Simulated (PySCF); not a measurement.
# ClF: a look at the electrons, part 4 of 4

Aim: take ClF and pull one bond apart with RHF, UHF and CASSCF, measure its response to a uniform field, compute its lowest excited states, localise its valence orbitals and see where an electron leaves and enters.

PySCF 2.14.0; Gaussian basis, gas phase. Earlier steps stand in the parts before.

## Step 10: Removing and adding an electron (r2SCAN/def2-svpd)

input.py

```python
import numpy as np
from pyscf import gto, scf, dft
from pyscf.scf import atom_ks, atom_hf
from scipy.linalg import block_diag

def solve(mol, dm0=None, hcore=None):
    mf = (dft.UKS if mol.spin else dft.RKS)(mol, xc='r2scan')
    mf.grids.level = 3
    mf = mf.density_fit(auxbasis='def2-universal-jkfit')
    mf.conv_tol, mf.max_cycle = 1e-8, 80
    if hcore is not None:
        mf.get_hcore = lambda *args: hcore
    mf.kernel(dm0)
    if not mf.converged:
        mf = mf.newton().run(mf.mo_coeff, mf.mo_occ, max_cycle=30)
    assert mf.converged, 'SCF not converged'
    return mf

mol = gto.M(atom='''
Cl     0.58209     0.00000     0.00000
F     -1.09950     0.00000     0.00000
''', basis='def2-svpd', charge=0, spin=0, verbose=4)
mf = solve(mol)
out = dict(e0=mf.e_tot, dm0=mf.make_rdm1(), c=mf.mo_coeff, occ=mf.mo_occ, eps=mf.mo_energy)
for name, dq, spin in [('cation', 1, 1), ('anion', -1, 1)]:
    ion = mol.copy().set(charge=mol.charge + dq, spin=spin).build()
    mi = solve(ion)
    if spin and dq > 0 and mol.nao < 130:
        c, _, stable, _ = mi.stability(return_status=True)
        if not stable:
            mi = solve(ion, mi.make_rdm1(c, mi.mo_occ))
    print(name, 'vertical energy change / eV', (mi.e_tot - mf.e_tot) * 27.211386)
    out.update({'e_' + name: mi.e_tot, 'dm_' + name: mi.make_rdm1(), 's2_' + name: mi.spin_square()[0], 'eps_' + name: mi.mo_energy, 'occ_' + name: mi.mo_occ})
# spherically averaged free atoms, for the promolecule
atm = atom_ks.get_atm_nrks(mol, xc='r2scan')
pro = block_diag(*[(atm[a[0]][2] * atm[a[0]][3]) @ atm[a[0]][2].T for a in mol._atom])
np.savez('result.npz', pro=pro, **out)
```

On the command line:

```console
$ OMP_NUM_THREADS=1 python input.py
```

What it wrote:

```text
[ENV] PYSCF_TMPDIR <dir>
[ENV] PYSCF_MAX_MEMORY 1650
[INPUT] verbose = 4
[INPUT] num. atoms = 2
[INPUT] num. electrons = 26
[INPUT] charge = 0
[INPUT] spin (= nelec alpha-beta = 2S) = 0
[INPUT] symmetry False subgroup None
[INPUT] Mole.unit = angstrom
[INPUT] Symbol           X                Y                Z      unit          X                Y                Z       unit  Magmom
[INPUT]  1 Cl     0.582090000000   0.000000000000   0.000000000000 AA    1.099990679848   0.000000000000   0.000000000000 Bohr   0.0
[INPUT]  2 F     -1.099500000000   0.000000000000   0.000000000000 AA   -2.077753873959   0.000000000000   0.000000000000 Bohr   0.0

nuclear repulsion = 48.1473565320679
number of shells = 20
number of NR pGTOs = 78
number of NR cGTOs = 50
basis = def2-svpd
ecp = {}

******** <class 'pyscf.df.df_jk.DFRKS'> ********
method = DFRKS
initial guess = minao
damping factor = 0
level_shift factor = 0
DIIS = <class 'pyscf.scf.diis.CDIIS'>
diis_start_cycle = 1
diis_space = 8
diis_damp = 0
SCF conv_tol = 1e-08
SCF conv_tol_grad = None
SCF max_cycles = 80
direct_scf = False
XC library pyscf.dft.libxc version 7.0.0
    S. Lehtola, C. Steigemann, M. J.T. Oliveira, and M. A.L. Marques.,  SoftwareX 7, 1–5 (2018)
XC functionals = r2scan
    J. W. Furness, A. D. Kaplan, J. Ning, J. P. Perdew, and J. Sun.,  J. Phys. Chem. Lett. 11, 8208-8215 (2020)
    J. W. Furness, A. D. Kaplan, J. Ning, J. P. Perdew, and J. Sun.,  J. Phys. Chem. Lett. 11, 9248-9248 (2020)
    J. W. Furness, A. D. Kaplan, J. Ning, J. P. Perdew, and J. Sun.,  J. Phys. Chem. Lett. 11, 8208-8215 (2020)
    J. W. Furness, A. D. Kaplan, J. Ning, J. P. Perdew, and J. Sun.,  J. Phys. Chem. Lett. 11, 9248-9248 (2020)
radial grids:
    Treutler-Ahlrichs [JCP 102, 346 (1995); DOI:10.1063/1.469408] (M4) radial grids

becke partition: Becke, JCP 88, 2547 (1988); DOI:10.1063/1.454033
pruning grids: <function nwchem_prune at 0xe6c5b73ff6a0>
grids dens level: 3
symmetrized grids: False
atomic radii adjust function: <function treutler_atomic_radii_adjust at 0xe6c5b74445e0>
small_rho_cutoff = 0
Set gradient conv threshold to 0.0001
Initial guess from minao.
tot grids = 33144
init E= -559.761463905695
[... the frontier-level lines of each cycle are left out ...]
cycle= 1 E= -559.647128291053  delta_E= 0.114  |g|= 0.322  |ddm|= 1.43
cycle= 2 E= -559.541010483828  delta_E= 0.106  |g|= 0.798  |ddm|= 0.704
cycle= 3 E= -559.666433711885  delta_E= -0.125  |g|= 0.0575  |ddm|= 0.536
cycle= 4 E= -559.667070260447  delta_E= -0.000637  |g|= 0.017  |ddm|= 0.0543
cycle= 5 E= -559.66714248954  delta_E= -7.22e-05  |g|= 0.00183  |ddm|= 0.0163
cycle= 6 E= -559.667143385443  delta_E= -8.96e-07  |g|= 0.00029  |ddm|= 0.00183
cycle= 7 E= -559.667143407148  delta_E= -2.17e-08  |g|= 5.31e-05  |ddm|= 0.000321
cycle= 8 E= -559.667143407906  delta_E= -7.59e-10  |g|= 5.81e-06  |ddm|= 6.49e-05
Extra cycle  E= -559.667143407878  delta_E= 2.88e-11  |g|= 1.36e-05  |ddm|= 1.18e-05
converged SCF energy = -559.667143407878

******** <class 'pyscf.df.df_jk.DFUKS'> ********
method = DFUKS
initial guess = minao
damping factor = 0
level_shift factor = 0
DIIS = <class 'pyscf.scf.diis.CDIIS'>
diis_start_cycle = 1
diis_space = 8
diis_damp = 0
SCF conv_tol = 1e-08
SCF conv_tol_grad = None
SCF max_cycles = 80
direct_scf = False
number electrons alpha = 13  beta = 12
XC library pyscf.dft.libxc version 7.0.0
    S. Lehtola, C. Steigemann, M. J.T. Oliveira, and M. A.L. Marques.,  SoftwareX 7, 1–5 (2018)
XC functionals = r2scan
    J. W. Furness, A. D. Kaplan, J. Ning, J. P. Perdew, and J. Sun.,  J. Phys. Chem. Lett. 11, 8208-8215 (2020)
    J. W. Furness, A. D. Kaplan, J. Ning, J. P. Perdew, and J. Sun.,  J. Phys. Chem. Lett. 11, 9248-9248 (2020)
    J. W. Furness, A. D. Kaplan, J. Ning, J. P. Perdew, and J. Sun.,  J. Phys. Chem. Lett. 11, 8208-8215 (2020)
    J. W. Furness, A. D. Kaplan, J. Ning, J. P. Perdew, and J. Sun.,  J. Phys. Chem. Lett. 11, 9248-9248 (2020)
radial grids:
    Treutler-Ahlrichs [JCP 102, 346 (1995); DOI:10.1063/1.469408] (M4) radial grids

becke partition: Becke, JCP 88, 2547 (1988); DOI:10.1063/1.454033
pruning grids: <function nwchem_prune at 0xe6c5b73ff6a0>
grids dens level: 3
symmetrized grids: False
atomic radii adjust function: <function treutler_atomic_radii_adjust at 0xe6c5b74445e0>
small_rho_cutoff = 0
Set gradient conv threshold to 0.0001
tot grids = 33144
init E= -559.761463905695



cycle= 1 E= -559.110721958579  delta_E= 0.651  |g|= 0.38  |ddm|= 1.15
cycle= 2 E= -558.410484318113  delta_E=  0.7  |g|= 1.27  |ddm|=  1.2
cycle= 3 E= -559.171676821148  delta_E= -0.761  |g|= 0.234  |ddm|= 0.982
cycle= 4 E= -559.191560199672  delta_E= -0.0199  |g|= 0.0169  |ddm|= 0.161
cycle= 5 E= -559.19165924069  delta_E= -9.9e-05  |g|= 0.00892  |ddm|= 0.0179
cycle= 6 E= -559.191700692975  delta_E= -4.15e-05  |g|= 0.00202  |ddm|= 0.00859
cycle= 7 E= -559.191701998162  delta_E= -1.31e-06  |g|= 0.00128  |ddm|= 0.00204
cycle= 8 E= -559.191702705718  delta_E= -7.08e-07  |g|= 0.000259  |ddm|= 0.000821
cycle= 9 E= -559.19170273647  delta_E= -3.08e-08  |g|= 2.22e-05  |ddm|= 0.000233
cycle= 10 E= -559.191702736986  delta_E= -5.16e-10  |g|= 6.56e-06  |ddm|= 3.96e-05
Extra cycle  E= -559.191702737056  delta_E= -6.97e-11  |g|= 8.9e-06  |ddm|= 2.05e-05
converged SCF energy = -559.191702737056  <S^2> = 0.75340766  2S+1 = 2.0034048
uhf_internal: lowest eigs of H = [1.04727621e-05 1.14327736e-01 2.57302939e-01]
<class 'pyscf.df.df_jk.DFUKS'> wavefunction is stable in the internal stability analysis
cation vertical energy change / eV 12.937399613832405

******** <class 'pyscf.df.df_jk.DFUKS'> ********
method = DFUKS
initial guess = minao
damping factor = 0
level_shift factor = 0
DIIS = <class 'pyscf.scf.diis.CDIIS'>
diis_start_cycle = 1
diis_space = 8
diis_damp = 0
SCF conv_tol = 1e-08
SCF conv_tol_grad = None
SCF max_cycles = 80
direct_scf = False
number electrons alpha = 14  beta = 13
XC library pyscf.dft.libxc version 7.0.0
    S. Lehtola, C. Steigemann, M. J.T. Oliveira, and M. A.L. Marques.,  SoftwareX 7, 1–5 (2018)
XC functionals = r2scan
    J. W. Furness, A. D. Kaplan, J. Ning, J. P. Perdew, and J. Sun.,  J. Phys. Chem. Lett. 11, 8208-8215 (2020)
    J. W. Furness, A. D. Kaplan, J. Ning, J. P. Perdew, and J. Sun.,  J. Phys. Chem. Lett. 11, 9248-9248 (2020)
    J. W. Furness, A. D. Kaplan, J. Ning, J. P. Perdew, and J. Sun.,  J. Phys. Chem. Lett. 11, 8208-8215 (2020)
    J. W. Furness, A. D. Kaplan, J. Ning, J. P. Perdew, and J. Sun.,  J. Phys. Chem. Lett. 11, 9248-9248 (2020)
radial grids:
    Treutler-Ahlrichs [JCP 102, 346 (1995); DOI:10.1063/1.469408] (M4) radial grids

becke partition: Becke, JCP 88, 2547 (1988); DOI:10.1063/1.454033
pruning grids: <function nwchem_prune at 0xe6c5b73ff6a0>
grids dens level: 3
symmetrized grids: False
atomic radii adjust function: <function treutler_atomic_radii_adjust at 0xe6c5b74445e0>
small_rho_cutoff = 0
Set gradient conv threshold to 0.0001
tot grids = 33144
init E= -559.761463905695


cycle= 1 E= -559.633641059981  delta_E= 0.128  |g|= 0.401  |ddm|= 1.08
cycle= 2 E= -559.327763934241  delta_E= 0.306  |g|=    1  |ddm|= 3.99
cycle= 3 E= -559.707407033316  delta_E= -0.38  |g|= 0.0745  |ddm|= 3.31
cycle= 4 E= -559.709397187792  delta_E= -0.00199  |g|= 0.0455  |ddm|= 0.215
cycle= 5 E= -559.710389872327  delta_E= -0.000993  |g|= 0.00956  |ddm|= 0.0701
cycle= 6 E= -559.710436623585  delta_E= -4.68e-05  |g|= 0.00227  |ddm|= 0.0224
cycle= 7 E= -559.7104399626  delta_E= -3.34e-06  |g|= 0.000518  |ddm|= 0.0112
cycle= 8 E= -559.710440115741  delta_E= -1.53e-07  |g|= 0.000198  |ddm|= 0.000881
cycle= 9 E= -559.710440140429  delta_E= -2.47e-08  |g|= 2.6e-05  |ddm|= 0.000339
cycle= 10 E= -559.710440140901  delta_E= -4.72e-10  |g|= 2.71e-06  |ddm|= 4.95e-05
Extra cycle  E= -559.710440140911  delta_E= -9.21e-12  |g|= 9.35e-07  |ddm|= 1.72e-05
converged SCF energy = -559.710440140911  <S^2> = 0.75297359  2S+1 = 2.0029714
anion vertical energy change / eV -1.1781641150999944
Spherically averaged atomic KS for {'Cl', 'F'}

******** <class 'pyscf.scf.atom_ks.AtomSphAverageRKS'> ********
method = AtomSphAverageRKS
initial guess = vsap
damping factor = 0
level_shift factor = 0
diis_start_cycle = 1
diis_space = 12
SCF conv_tol = 1e-09
SCF conv_tol_grad = None
SCF max_cycles = 50
direct_scf = True
direct_scf_tol = 1e-13
XC library pyscf.dft.libxc version 7.0.0
    S. Lehtola, C. Steigemann, M. J.T. Oliveira, and M. A.L. Marques.,  SoftwareX 7, 1–5 (2018)
XC functionals = r2scan
    J. W. Furness, A. D. Kaplan, J. Ning, J. P. Perdew, and J. Sun.,  J. Phys. Chem. Lett. 11, 8208-8215 (2020)
    J. W. Furness, A. D. Kaplan, J. Ning, J. P. Perdew, and J. Sun.,  J. Phys. Chem. Lett. 11, 9248-9248 (2020)
    J. W. Furness, A. D. Kaplan, J. Ning, J. P. Perdew, and J. Sun.,  J. Phys. Chem. Lett. 11, 8208-8215 (2020)
    J. W. Furness, A. D. Kaplan, J. Ning, J. P. Perdew, and J. Sun.,  J. Phys. Chem. Lett. 11, 9248-9248 (2020)
radial grids:
    Treutler-Ahlrichs [JCP 102, 346 (1995); DOI:10.1063/1.469408] (M4) radial grids

becke partition: Becke, JCP 88, 2547 (1988); DOI:10.1063/1.454033
pruning grids: <function nwchem_prune at 0xe6c5b73ff6a0>
grids dens level: 3
symmetrized grids: False
atomic radii adjust function: <function treutler_atomic_radii_adjust at 0xe6c5b74445e0>
User specified grid scheme (100, 434)
small_rho_cutoff = 0
Set gradient conv threshold to 3.16228e-05
tot grids = 23744
init E= -411.793582062476
cycle= 1 E= -411.796941067096  delta_E= -0.00336  |g|=    0  |ddm|= 0.177
cycle= 2 E= -411.797336235951  delta_E= -0.000395  |g|=    0  |ddm|= 0.125
cycle= 3 E= -411.797698180404  delta_E= -0.000362  |g|=    0  |ddm|= 0.0601
cycle= 4 E= -411.797707552139  delta_E= -9.37e-06  |g|=    0  |ddm|= 0.0187
cycle= 5 E= -411.797716333847  delta_E= -8.78e-06  |g|=    0  |ddm|= 0.0093
cycle= 6 E= -411.797716540434  delta_E= -2.07e-07  |g|=    0  |ddm|= 0.00277
cycle= 7 E= -411.797716733933  delta_E= -1.93e-07  |g|=    0  |ddm|= 0.00138
cycle= 8 E= -411.797716738473  delta_E= -4.54e-09  |g|=    0  |ddm|= 0.00041
cycle= 9 E= -411.797716742726  delta_E= -4.25e-09  |g|=    0  |ddm|= 0.000205
cycle= 10 E= -411.797716742826  delta_E= -9.97e-11  |g|=    0  |ddm|= 6.08e-05
Extra cycle  E= -411.797716742874  delta_E= -4.85e-11  |g|=    0  |ddm|= 4.27e-05
Atomic HF for atom  Cl  converged. SCF energy = -411.797716742874

******** <class 'pyscf.scf.atom_ks.AtomSphAverageRKS'> ********
method = AtomSphAverageRKS
initial guess = vsap
damping factor = 0
level_shift factor = 0
diis_start_cycle = 1
diis_space = 12
SCF conv_tol = 1e-09
SCF conv_tol_grad = None
SCF max_cycles = 50
direct_scf = True
direct_scf_tol = 1e-13
XC library pyscf.dft.libxc version 7.0.0
    S. Lehtola, C. Steigemann, M. J.T. Oliveira, and M. A.L. Marques.,  SoftwareX 7, 1–5 (2018)
XC functionals = r2scan
    J. W. Furness, A. D. Kaplan, J. Ning, J. P. Perdew, and J. Sun.,  J. Phys. Chem. Lett. 11, 8208-8215 (2020)
    J. W. Furness, A. D. Kaplan, J. Ning, J. P. Perdew, and J. Sun.,  J. Phys. Chem. Lett. 11, 9248-9248 (2020)
    J. W. Furness, A. D. Kaplan, J. Ning, J. P. Perdew, and J. Sun.,  J. Phys. Chem. Lett. 11, 8208-8215 (2020)
    J. W. Furness, A. D. Kaplan, J. Ning, J. P. Perdew, and J. Sun.,  J. Phys. Chem. Lett. 11, 9248-9248 (2020)
radial grids:
    Treutler-Ahlrichs [JCP 102, 346 (1995); DOI:10.1063/1.469408] (M4) radial grids

becke partition: Becke, JCP 88, 2547 (1988); DOI:10.1063/1.454033
pruning grids: <function nwchem_prune at 0xe6c5b73ff6a0>
grids dens level: 3
symmetrized grids: False
atomic radii adjust function: <function treutler_atomic_radii_adjust at 0xe6c5b74445e0>
User specified grid scheme (100, 434)
small_rho_cutoff = 0
Set gradient conv threshold to 3.16228e-05
tot grids = 25232
init E= -51.4041066525353
cycle= 1 E= -51.4048979152233  delta_E= -0.000791  |g|=    0  |ddm|= 0.227
cycle= 2 E= -51.4035556235854  delta_E= 0.00134  |g|=    0  |ddm|= 0.215
cycle= 3 E= -51.4115430808527  delta_E= -0.00799  |g|=    0  |ddm|= 0.107
cycle= 4 E= -51.411541367865  delta_E= 1.71e-06  |g|=    0  |ddm|= 0.00888
cycle= 5 E= -51.4115546061658  delta_E= -1.32e-05  |g|=    0  |ddm|= 0.00442
cycle= 6 E= -51.4115546039088  delta_E= 2.26e-09  |g|=    0  |ddm|= 0.000318
cycle= 7 E= -51.4115546210986  delta_E= -1.72e-08  |g|=    0  |ddm|= 0.000171
cycle= 8 E= -51.411554621121  delta_E= -2.25e-11  |g|=    0  |ddm|= 4.35e-06
Extra cycle  E= -51.4115546211208  delta_E= 1.85e-13  |g|=    0  |ddm|= 3.94e-06
Atomic HF for atom  F  converged. SCF energy = -51.4115546211208
```

It took 33 s on 1 thread of Arm Neoverse N1, shared host; peak memory 0.25 GiB.

## Step 11: Analysis of result.npz

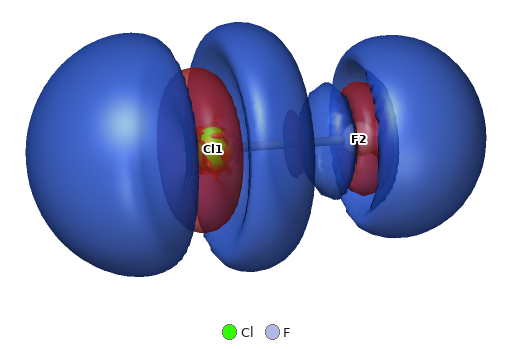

Fukui function f⁺ = ρ(N+1) − ρ(N) at fixed geometry, surfaces at ±0.015 e/Å³ (blue positive, red negative).

> Which atoms respond most to the addition of an electron?

f⁺ (Hirshfeld-condensed), largest first: Cl1 (0.69) and F2 (0.31); the vertical electron affinity is 1.18 eV. Orbital relaxation makes it negative in places (0.14 e in all).

```
atom     f⁺  charge
 Cl1  +0.69   +0.09
  F2  +0.31   −0.09
```

## Step 12: What came out

What follows sums up all 4 parts.

```
                                                      quantity       value
              polarisability along the field (TPSSh/def2-svpd)  23.3 bohr³
                 lowest singlet excitation (BHandHLYP/6-31+g*)     3.85 eV
localised occupied orbitals above −45 eV (CAM-B3LYP/def2-tzvp)           7
                 vertical electron affinity (r2SCAN/def2-svpd)     1.18 eV
```

**Reading.** All values hold at the given geometry, in the gas phase.
